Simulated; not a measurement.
# LiH: the potential curve near its minimum

Wanted for LiH: the potential curve near its minimum.

Computed with an electronic-structure code (the levels named in each step, unless a step's input says otherwise).

**What was measured.**

Lithium hydride, LiH, free molecule: measured properties

For the X ¹Σ⁺ ground state, reference works give an equilibrium bond length of 1.596 Å [7], with 1.59535 Å [9] and 1.60 Å [10] as further compiled values. The harmonic wavenumber ω_e is 1405.6 cm⁻¹ [7] or 1405.7 cm⁻¹ [6], and the rotational constant B_e is 7.514 cm⁻¹ [7]. Taken with the bond length, this B_e fits ⁷LiH. A rotational constant given simply as B, 7.51 cm⁻¹ [8], matches B_e and not the slightly smaller constant of the vibrational ground level.

The compiled dipole moments are 5.884 D [11], 5.88 D [10] and −5.882 D [12]. The last follows a convention in which a positive sign would put the negative charge on lithium [12], so its minus sign means Li⁺H⁻.

Three lines of the A ¹Σ⁺ – X ¹Σ⁺ system of ⁷LiH were measured by laser-induced fluorescence in a cold supersonic beam, with lithium supplied by laser ablation [5]. From v″ = 0 to v′ = 3, R(0) lies at 805798.1 GHz and R(1) at 805702.4 GHz; from v″ = 1 to v′ = 6, R(0) lies at 797837.6 GHz [5]. The wavemeter's absolute accuracy was ±0.6 GHz, and the frequencies agree with earlier tabulated ones or, for untabulated lines, with values from Dunham coefficients [5]. Each is a transition between single rovibrational levels, to be compared with a calculated level difference and not with a vertical excitation energy.

The compiled energy for dissociation into gaseous atoms is 56 kcal/mol at 0 K [3], and the bond enthalpy at 298 K is 56.91 ± 0.01 kcal/mol [1]. The zero-point energy, about 2 kcal/mol, has to be added to the 0 K value before it is compared with a calculated well depth. The standard enthalpy of formation of the gas is 139.2 kJ/mol [15], which is consistent with the 298 K bond enthalpy.

The compiled electron affinity is 0.342 ± 0.012 eV [4]. Two further compiled values belong to the deuterated molecule, LiD: a first ionization energy of 7.7 ± 0.1 eV [13], and a quadrupole coupling eqQ at the deuteron of 0.033 ± 0.001 MHz, from molecular beam resonance [14]. The isotope shift of the ionization energy is well below the quoted uncertainty.

One compiled dissociation energy, 2.43 eV, is labelled as a room-temperature value [2]. The label is doubtful, since the figure matches the 0 K energy and falls below the 298 K enthalpy.

Sources

[1] a printed reference work, on ionic radii and diatomic bond strengths tables
[2] a printed reference work, on covalent bonding in s-state diatomic molecules
[3] a printed reference work, on heats of formation and dissociation energies
[4] a printed reference work, on electron affinities of molecules and radicals
[5] "A supersonic beam of cold lithium hydride molecules" (2006, arXiv:physics/0612163)
[6] a printed reference work, on ab initio calculations of small molecule properties
[7] a printed reference work, on spectroscopic constants of diatomic molecules
[8] a printed reference work, on rotational energy levels and spectroscopy of linear molecules
[9] a printed reference work, on spectroscopic constants of diatomic molecules
[10] a printed reference work, on bond lengths and dipole moments of small molecules
[11] a printed reference work, on electric dipole moments of small molecules
[12] a printed reference work, on semiempirical orbital calculations compared with observed diatomic molecules
[13] a printed reference work, on gas-phase ionization energies and ion formation enthalpies
[14] a printed reference work, on hyperfine interactions from molecular beam resonance spectroscopy
[15] a printed reference work, on thermodynamic formation data for lead, lithium, magnesium compounds

Compared below:

From a printed reference work, data compilation, for the gas of HLi: rotational constant 7.514 cm⁻¹.

Liu, Meijer, Perez-Rios, Phys. Chem. Chem. Phys. 22 (2020) 24191 reports, for the gas of HLi: dipole moment 5.882 D.

The runs below are set against these values where they give the same quantity.

**1. The structure to begin with**

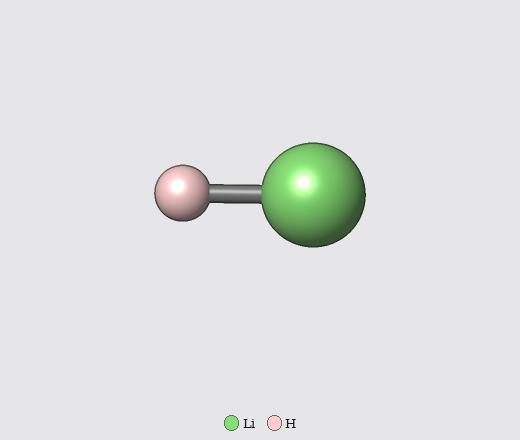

The starting structure, seen from a chosen angle (lithium green, hydrogen pink).

Structure file:

```xyz
2

Li    0.0000    0.0000    0.0000
H     0.0000    0.0000    1.3744
```

**2. A rough first relaxation, PBE-D4/def2-SVP**

This run stands in another session on the same molecule. It ended at:

```xyz
2

Li    0.0000    0.0000   -0.1154
H     0.0000    0.0000    1.4898
```

**3. Relaxation, PBE0-D4/def2-TZVPP**

This run stands in another session on the same molecule. It ended at:

```xyz
2

Li    0.0000    0.0000   -0.1124
H     0.0000    0.0000    1.4868
```

**4. Bond length 1.4073 Å, PBE0-D4/def2-QZVPP**

File input.yaml:

```yaml
crystal:
  periodic: [false, false, false]
  atoms:
    - { symbol: Li, position_ang: [0.0, 0.0, 0.0] }
    - { symbol: H, position_ang: [0.0, 0.0, 1.4073] }
basis:
  gaussian: { orbitals: def2-QZVPP.json }
hamiltonian:
  xc: pbe0
  dispersion: d4
```

On the command line:

```bash
$ dft run input.yaml --threads 1 --pin off --max-ram 2560MiB --backend cpu --events-out ev --progress --plain --runs-dir out
```

The log of the run, cut to the lines that bear on the results:

```text
Warning: RAYON_NUM_THREADS=1 ignored (pool sized by the plan → 1); use --threads N
[...]
Functional definition: PBE0
[...]
233 factors; their error is unknown
[...]
mean field -218.97091570 eV, -8.0470327280 hartree, gradient 1.5e-5 eV, S^2 0.000000; 0 other end points of the search recorded, 0 dependent functions left out
reference -218.97095431 eV, -8.0470341471 hartree; 2, 2 occupied and 63, 63 virtual orbitals, 233 factors
Total energy: -218.98113864 eV, -8.0474084144 hartree
```

Wall time 0.6 s (1 thread of Arm Neoverse N1, shared host); peak memory 0.072 GiB.

**5. Bond length 1.4713 Å, PBE0-D4/def2-QZVPP**

Edit input.yaml of step 4 so:

```diff
@@ -4,3 +4,3 @@
     - { symbol: Li, position_ang: [0.0, 0.0, 0.0] }
-    - { symbol: H, position_ang: [0.0, 0.0, 1.4073] }
+    - { symbol: H, position_ang: [0.0, 0.0, 1.4713] }
 basis:
```

On the command line:

```bash
$ dft run input.yaml --threads 1 --pin off --max-ram 2560MiB --backend cpu --events-out ev --progress --plain --runs-dir out
```

The log of the run, cut to the lines that bear on the results:

```text
Warning: RAYON_NUM_THREADS=1 ignored (pool sized by the plan → 1); use --threads N
[...]
[... 1 set-up line as earlier in the session ...]
[...]
233 factors; their error is unknown
[...]
mean field -219.05818746 eV, -8.0502399061 hartree, gradient 1.9e-5 eV, S^2 0.000000; 0 other end points of the search recorded, 0 dependent functions left out
reference -219.05822583 eV, -8.0502413164 hartree; 2, 2 occupied and 63, 63 virtual orbitals, 233 factors
Total energy: -219.06804905 eV, -8.0506023128 hartree
```

It took 0.6 s on 1 thread of Arm Neoverse N1, shared host; peak memory 0.072 GiB.

**6. Bond length 1.5272 Å, PBE0-D4/def2-QZVPP**

Edit input.yaml of step 5 so:

```diff
@@ -4,3 +4,3 @@
     - { symbol: Li, position_ang: [0.0, 0.0, 0.0] }
-    - { symbol: H, position_ang: [0.0, 0.0, 1.4713] }
+    - { symbol: H, position_ang: [0.0, 0.0, 1.5272] }
 basis:
```

On the command line:

```bash
$ dft run input.yaml --threads 1 --pin off --max-ram 2560MiB --backend cpu --events-out ev --progress --plain --runs-dir out
```

The log of the run, cut to the lines that bear on the results:

```text
Warning: RAYON_NUM_THREADS=1 ignored (pool sized by the plan → 1); use --threads N
[...]
[... 1 set-up line as earlier in the session ...]
[...]
233 factors; their error is unknown
[...]
mean field -219.10071550 eV, -8.0518027827 hartree, gradient 2.2e-5 eV, S^2 0.000000; 0 other end points of the search recorded, 0 dependent functions left out
reference -219.10075366 eV, -8.0518041854 hartree; 2, 2 occupied and 63, 63 virtual orbitals, 233 factors
Total energy: -219.11032250 eV, -8.0521558335 hartree
```

Run time: 0.6 s. Hardware: 1 thread of Arm Neoverse N1, shared host; peak memory 0.071 GiB.

**7. Bond length 1.5672 Å, PBE0-D4/def2-QZVPP**

Edit input.yaml of step 6 so:

```diff
@@ -4,3 +4,3 @@
     - { symbol: Li, position_ang: [0.0, 0.0, 0.0] }
-    - { symbol: H, position_ang: [0.0, 0.0, 1.5272] }
+    - { symbol: H, position_ang: [0.0, 0.0, 1.5672] }
 basis:
```

On the command line:

```bash
$ dft run input.yaml --threads 1 --pin off --max-ram 2560MiB --backend cpu --events-out ev --progress --plain --runs-dir out
```

The log of the run, cut to the lines that bear on the results:

```text
Warning: RAYON_NUM_THREADS=1 ignored (pool sized by the plan → 1); use --threads N
[...]
[... 1 set-up line as earlier in the session ...]
[...]
233 factors; their error is unknown
[...]
mean field -219.11509234 eV, -8.0523311218 hartree, gradient 2.2e-5 eV, S^2 0.000000; 0 other end points of the search recorded, 0 dependent functions left out
reference -219.11513036 eV, -8.0523325193 hartree; 2, 2 occupied and 63, 63 virtual orbitals, 233 factors
Total energy: -219.12455405 eV, -8.0526788333 hartree
```

Wall time 0.6 s (1 thread of Arm Neoverse N1, shared host); peak memory 0.072 GiB.

**8. Bond length 1.5992 Å, PBE0-D4/def2-QZVPP**

Edit input.yaml of step 7 so:

```diff
@@ -4,3 +4,3 @@
     - { symbol: Li, position_ang: [0.0, 0.0, 0.0] }
-    - { symbol: H, position_ang: [0.0, 0.0, 1.5672] }
+    - { symbol: H, position_ang: [0.0, 0.0, 1.5992] }
 basis:
```

On the command line:

```bash
$ dft run input.yaml --threads 1 --pin off --max-ram 2560MiB --backend cpu --events-out ev --progress --plain --runs-dir out
```

The log of the run, cut to the lines that bear on the results:

```text
Warning: RAYON_NUM_THREADS=1 ignored (pool sized by the plan → 1); use --threads N
[...]
[... 1 set-up line as earlier in the session ...]
[...]
233 factors; their error is unknown
[...]
mean field -219.11828103 eV, -8.0524483040 hartree, gradient 2.1e-5 eV, S^2 0.000000; 0 other end points of the search recorded, 0 dependent functions left out
reference -219.11831895 eV, -8.0524496976 hartree; 2, 2 occupied and 63, 63 virtual orbitals, 233 factors
Total energy: -219.12765237 eV, -8.0527926945 hartree
```

It took 0.6 s on 1 thread of Arm Neoverse N1, shared host; peak memory 0.072 GiB.

**9. Bond length 1.6392 Å, PBE0-D4/def2-QZVPP**

Edit input.yaml of step 8 so:

```diff
@@ -4,3 +4,3 @@
     - { symbol: Li, position_ang: [0.0, 0.0, 0.0] }
-    - { symbol: H, position_ang: [0.0, 0.0, 1.5992] }
+    - { symbol: H, position_ang: [0.0, 0.0, 1.6392] }
 basis:
```

On the command line:

```bash
$ dft run input.yaml --threads 1 --pin off --max-ram 2560MiB --backend cpu --events-out ev --progress --plain --runs-dir out
```

The log of the run, cut to the lines that bear on the results:

```text
Warning: RAYON_NUM_THREADS=1 ignored (pool sized by the plan → 1); use --threads N
[...]
[... 1 set-up line as earlier in the session ...]
[...]
233 factors; their error is unknown
[...]
mean field -219.11313894 eV, -8.0522593358 hartree, gradient 1.9e-5 eV, S^2 0.000000; 0 other end points of the search recorded, 0 dependent functions left out
reference -219.11317674 eV, -8.0522607249 hartree; 2, 2 occupied and 63, 63 virtual orbitals, 233 factors
Total energy: -219.12243761 eV, -8.0526010557 hartree
```

It took 0.6 s on 1 thread of Arm Neoverse N1, shared host; peak memory 0.072 GiB.

**10. Bond length 1.6872 Å, PBE0-D4/def2-QZVPP**

Edit input.yaml of step 9 so:

```diff
@@ -4,3 +4,3 @@
     - { symbol: Li, position_ang: [0.0, 0.0, 0.0] }
-    - { symbol: H, position_ang: [0.0, 0.0, 1.6392] }
+    - { symbol: H, position_ang: [0.0, 0.0, 1.6872] }
 basis:
```

On the command line:

```bash
$ dft run input.yaml --threads 1 --pin off --max-ram 2560MiB --backend cpu --events-out ev --progress --plain --runs-dir out
```

The log of the run, cut to the lines that bear on the results:

```text
Warning: RAYON_NUM_THREADS=1 ignored (pool sized by the plan → 1); use --threads N
[...]
[... 1 set-up line as earlier in the session ...]
[...]
233 factors; their error is unknown
[...]
mean field -219.09531998 eV, -8.0516045012 hartree, gradient 2.4e-5 eV, S^2 0.000000; 0 other end points of the search recorded, 0 dependent functions left out
reference -219.09535764 eV, -8.0516058851 hartree; 2, 2 occupied and 63, 63 virtual orbitals, 233 factors
Total energy: -219.10461256 eV, -8.0519459971 hartree
```

Wall time 0.64 s (1 thread of Arm Neoverse N1, shared host); peak memory 0.072 GiB.

**11. Bond length 1.7431 Å, PBE0-D4/def2-QZVPP**

Edit input.yaml of step 10 so:

```diff
@@ -4,3 +4,3 @@
     - { symbol: Li, position_ang: [0.0, 0.0, 0.0] }
-    - { symbol: H, position_ang: [0.0, 0.0, 1.6872] }
+    - { symbol: H, position_ang: [0.0, 0.0, 1.7431] }
 basis:
```

On the command line:

```bash
$ dft run input.yaml --threads 1 --pin off --max-ram 2560MiB --backend cpu --events-out ev --progress --plain --runs-dir out
```

The log of the run, cut to the lines that bear on the results:

```text
Warning: RAYON_NUM_THREADS=1 ignored (pool sized by the plan → 1); use --threads N
[...]
[... 1 set-up line as earlier in the session ...]
[...]
233 factors; their error is unknown
[...]
mean field -219.06105745 eV, -8.0503453765 hartree, gradient 3.5e-5 eV, S^2 0.000000; 0 other end points of the search recorded, 0 dependent functions left out
reference -219.06109496 eV, -8.0503467547 hartree; 2, 2 occupied and 63, 63 virtual orbitals, 233 factors
Total energy: -219.07052319 eV, -8.0506932358 hartree
```

Run time: 0.58 s. Hardware: 1 thread of Arm Neoverse N1, shared host; peak memory 0.071 GiB.

**12. Bond length 1.8231 Å, PBE0-D4/def2-QZVPP**

Edit input.yaml of step 11 so:

```diff
@@ -4,3 +4,3 @@
     - { symbol: Li, position_ang: [0.0, 0.0, 0.0] }
-    - { symbol: H, position_ang: [0.0, 0.0, 1.7431] }
+    - { symbol: H, position_ang: [0.0, 0.0, 1.8231] }
 basis:
```

On the command line:

```bash
$ dft run input.yaml --threads 1 --pin off --max-ram 2560MiB --backend cpu --events-out ev --progress --plain --runs-dir out
```

The log of the run, cut to the lines that bear on the results:

```text
Warning: RAYON_NUM_THREADS=1 ignored (pool sized by the plan → 1); use --threads N
[...]
[... 1 set-up line as earlier in the session ...]
[...]
233 factors; their error is unknown
[...]
mean field -218.99177270 eV, -8.0477992087 hartree, gradient 6.9e-6 eV, S^2 0.000000; 0 other end points of the search recorded, 0 dependent functions left out
reference -218.99180999 eV, -8.0478005790 hartree; 2, 2 occupied and 63, 63 virtual orbitals, 233 factors
Total energy: -219.00223717 eV, -8.0481837711 hartree
```

Wall time 0.56 s (1 thread of Arm Neoverse N1, shared host); peak memory 0.072 GiB.

**13. Bond length 1.4073 Å, PBE-D4/def2-QZVPP**

File input.yaml:

```yaml
crystal:
  periodic: [false, false, false]
  atoms:
    - { symbol: Li, position_ang: [0.0, 0.0, 0.0] }
    - { symbol: H, position_ang: [0.0, 0.0, 1.4073] }
basis:
  gaussian: { orbitals: def2-QZVPP.json }
hamiltonian:
  xc: pbe
  dispersion: d4
```

On the command line:

```bash
$ dft run input.yaml --threads 1 --pin off --max-ram 2560MiB --backend cpu --events-out ev --progress --plain --runs-dir out
```

The log of the run, cut to the lines that bear on the results:

```text
Warning: RAYON_NUM_THREADS=1 ignored (pool sized by the plan → 1); use --threads N
[...]
Functional definition: PBE
[...]
233 factors; their error is unknown
[...]
mean field -218.81845075 eV, -8.0414297444 hartree, gradient 5.0e-5 eV, S^2 0.000000; 0 other end points of the search recorded, 0 dependent functions left out
reference -218.81850274 eV, -8.0414316552 hartree; 2, 2 occupied and 63, 63 virtual orbitals, 233 factors
Total energy: -218.83099291 eV, -8.0418906605 hartree
```

Run time: 0.55 s. Hardware: 1 thread of Arm Neoverse N1, shared host; peak memory 0.071 GiB.

**14. Bond length 1.4713 Å, PBE-D4/def2-QZVPP**

Edit input.yaml of step 13 so:

```diff
@@ -4,3 +4,3 @@
     - { symbol: Li, position_ang: [0.0, 0.0, 0.0] }
-    - { symbol: H, position_ang: [0.0, 0.0, 1.4073] }
+    - { symbol: H, position_ang: [0.0, 0.0, 1.4713] }
 basis:
```

On the command line:

```bash
$ dft run input.yaml --threads 1 --pin off --max-ram 2560MiB --backend cpu --events-out ev --progress --plain --runs-dir out
```

The log of the run, cut to the lines that bear on the results:

```text
Warning: RAYON_NUM_THREADS=1 ignored (pool sized by the plan → 1); use --threads N
[...]
[... 1 set-up line as earlier in the session ...]
[...]
233 factors; their error is unknown
[...]
mean field -218.90707580 eV, -8.0446866553 hartree, gradient 5.8e-5 eV, S^2 0.000000; 0 other end points of the search recorded, 0 dependent functions left out
reference -218.90712702 eV, -8.0446885375 hartree; 2, 2 occupied and 63, 63 virtual orbitals, 233 factors
Total energy: -218.91917214 eV, -8.0451311875 hartree
```

It took 0.55 s on 1 thread of Arm Neoverse N1, shared host; peak memory 0.072 GiB.

**15. Bond length 1.5272 Å, PBE-D4/def2-QZVPP**

Edit input.yaml of step 14 so:

```diff
@@ -4,3 +4,3 @@
     - { symbol: Li, position_ang: [0.0, 0.0, 0.0] }
-    - { symbol: H, position_ang: [0.0, 0.0, 1.4713] }
+    - { symbol: H, position_ang: [0.0, 0.0, 1.5272] }
 basis:
```

On the command line:

```bash
$ dft run input.yaml --threads 1 --pin off --max-ram 2560MiB --backend cpu --events-out ev --progress --plain --runs-dir out
```

The log of the run, cut to the lines that bear on the results:

```text
Warning: RAYON_NUM_THREADS=1 ignored (pool sized by the plan → 1); use --threads N
[...]
[... 1 set-up line as earlier in the session ...]
[...]
233 factors; their error is unknown
[...]
mean field -218.95131615 eV, -8.0463124579 hartree, gradient 7.2e-5 eV, S^2 0.000000; 0 other end points of the search recorded, 0 dependent functions left out
reference -218.95136676 eV, -8.0463143178 hartree; 2, 2 occupied and 63, 63 virtual orbitals, 233 factors
Total energy: -218.96309768 eV, -8.0467454213 hartree
```

Run time: 0.55 s. Hardware: 1 thread of Arm Neoverse N1, shared host; peak memory 0.072 GiB.

**16. Bond length 1.5672 Å, PBE-D4/def2-QZVPP**

Edit input.yaml of step 15 so:

```diff
@@ -4,3 +4,3 @@
     - { symbol: Li, position_ang: [0.0, 0.0, 0.0] }
-    - { symbol: H, position_ang: [0.0, 0.0, 1.5272] }
+    - { symbol: H, position_ang: [0.0, 0.0, 1.5672] }
 basis:
```

On the command line:

```bash
$ dft run input.yaml --threads 1 --pin off --max-ram 2560MiB --backend cpu --events-out ev --progress --plain --runs-dir out
```

The log of the run, cut to the lines that bear on the results:

```text
Warning: RAYON_NUM_THREADS=1 ignored (pool sized by the plan → 1); use --threads N
[...]
[... 1 set-up line as earlier in the session ...]
[...]
233 factors; their error is unknown
[...]
mean field -218.96719587 eV, -8.0468960270 hartree, gradient 8.3e-5 eV, S^2 0.000000; 0 other end points of the search recorded, 0 dependent functions left out
reference -218.96724609 eV, -8.0468978726 hartree; 2, 2 occupied and 63, 63 virtual orbitals, 233 factors
Total energy: -218.97879719 eV, -8.0473223675 hartree
```

Run time: 0.54 s. Hardware: 1 thread of Arm Neoverse N1, shared host; peak memory 0.072 GiB.

**17. Bond length 1.5992 Å, PBE-D4/def2-QZVPP**

Edit input.yaml of step 16 so:

```diff
@@ -4,3 +4,3 @@
     - { symbol: Li, position_ang: [0.0, 0.0, 0.0] }
-    - { symbol: H, position_ang: [0.0, 0.0, 1.5672] }
+    - { symbol: H, position_ang: [0.0, 0.0, 1.5992] }
 basis:
```

On the command line:

```bash
$ dft run input.yaml --threads 1 --pin off --max-ram 2560MiB --backend cpu --events-out ev --progress --plain --runs-dir out
```

The log of the run, cut to the lines that bear on the results:

```text
Warning: RAYON_NUM_THREADS=1 ignored (pool sized by the plan → 1); use --threads N
[...]
[... 1 set-up line as earlier in the session ...]
[...]
233 factors; their error is unknown
[...]
mean field -218.97174354 eV, -8.0470631506 hartree, gradient 8.5e-6 eV, S^2 0.000000; 0 other end points of the search recorded, 0 dependent functions left out
reference -218.97179347 eV, -8.0470649856 hartree; 2, 2 occupied and 63, 63 virtual orbitals, 233 factors
Total energy: -218.98323224 eV, -8.0474853527 hartree
```

It took 0.59 s on 1 thread of Arm Neoverse N1, shared host; peak memory 0.072 GiB.

**18. Bond length 1.6392 Å, PBE-D4/def2-QZVPP**

Edit input.yaml of step 17 so:

```diff
@@ -4,3 +4,3 @@
     - { symbol: Li, position_ang: [0.0, 0.0, 0.0] }
-    - { symbol: H, position_ang: [0.0, 0.0, 1.5992] }
+    - { symbol: H, position_ang: [0.0, 0.0, 1.6392] }
 basis:
```

On the command line:

```bash
$ dft run input.yaml --threads 1 --pin off --max-ram 2560MiB --backend cpu --events-out ev --progress --plain --runs-dir out
```

The log of the run, cut to the lines that bear on the results:

```text
Warning: RAYON_NUM_THREADS=1 ignored (pool sized by the plan → 1); use --threads N
[...]
[... 1 set-up line as earlier in the session ...]
[...]
233 factors; their error is unknown
[...]
mean field -218.96848669 eV, -8.0469434635 hartree, gradient 8.6e-6 eV, S^2 0.000000; 0 other end points of the search recorded, 0 dependent functions left out
reference -218.96853629 eV, -8.0469452865 hartree; 2, 2 occupied and 63, 63 virtual orbitals, 233 factors
Total energy: -218.97988380 eV, -8.0473622999 hartree
```

It took 0.58 s on 1 thread of Arm Neoverse N1, shared host; peak memory 0.071 GiB.

**19. Bond length 1.6872 Å, PBE-D4/def2-QZVPP**

Edit input.yaml of step 18 so:

```diff
@@ -4,3 +4,3 @@
     - { symbol: Li, position_ang: [0.0, 0.0, 0.0] }
-    - { symbol: H, position_ang: [0.0, 0.0, 1.6392] }
+    - { symbol: H, position_ang: [0.0, 0.0, 1.6872] }
 basis:
```

On the command line:

```bash
$ dft run input.yaml --threads 1 --pin off --max-ram 2560MiB --backend cpu --events-out ev --progress --plain --runs-dir out
```

The log of the run, cut to the lines that bear on the results:

```text
Warning: RAYON_NUM_THREADS=1 ignored (pool sized by the plan → 1); use --threads N
[...]
[... 1 set-up line as earlier in the session ...]
[...]
233 factors; their error is unknown
[...]
mean field -218.95318835 eV, -8.0463812599 hartree, gradient 9.4e-6 eV, S^2 0.000000; 0 other end points of the search recorded, 0 dependent functions left out
reference -218.95323760 eV, -8.0463830698 hartree; 2, 2 occupied and 63, 63 virtual orbitals, 233 factors
Total energy: -218.96457458 eV, -8.0467996965 hartree
```

Run time: 0.58 s. Hardware: 1 thread of Arm Neoverse N1, shared host; peak memory 0.071 GiB.

(Continued in part 2 of 3.)
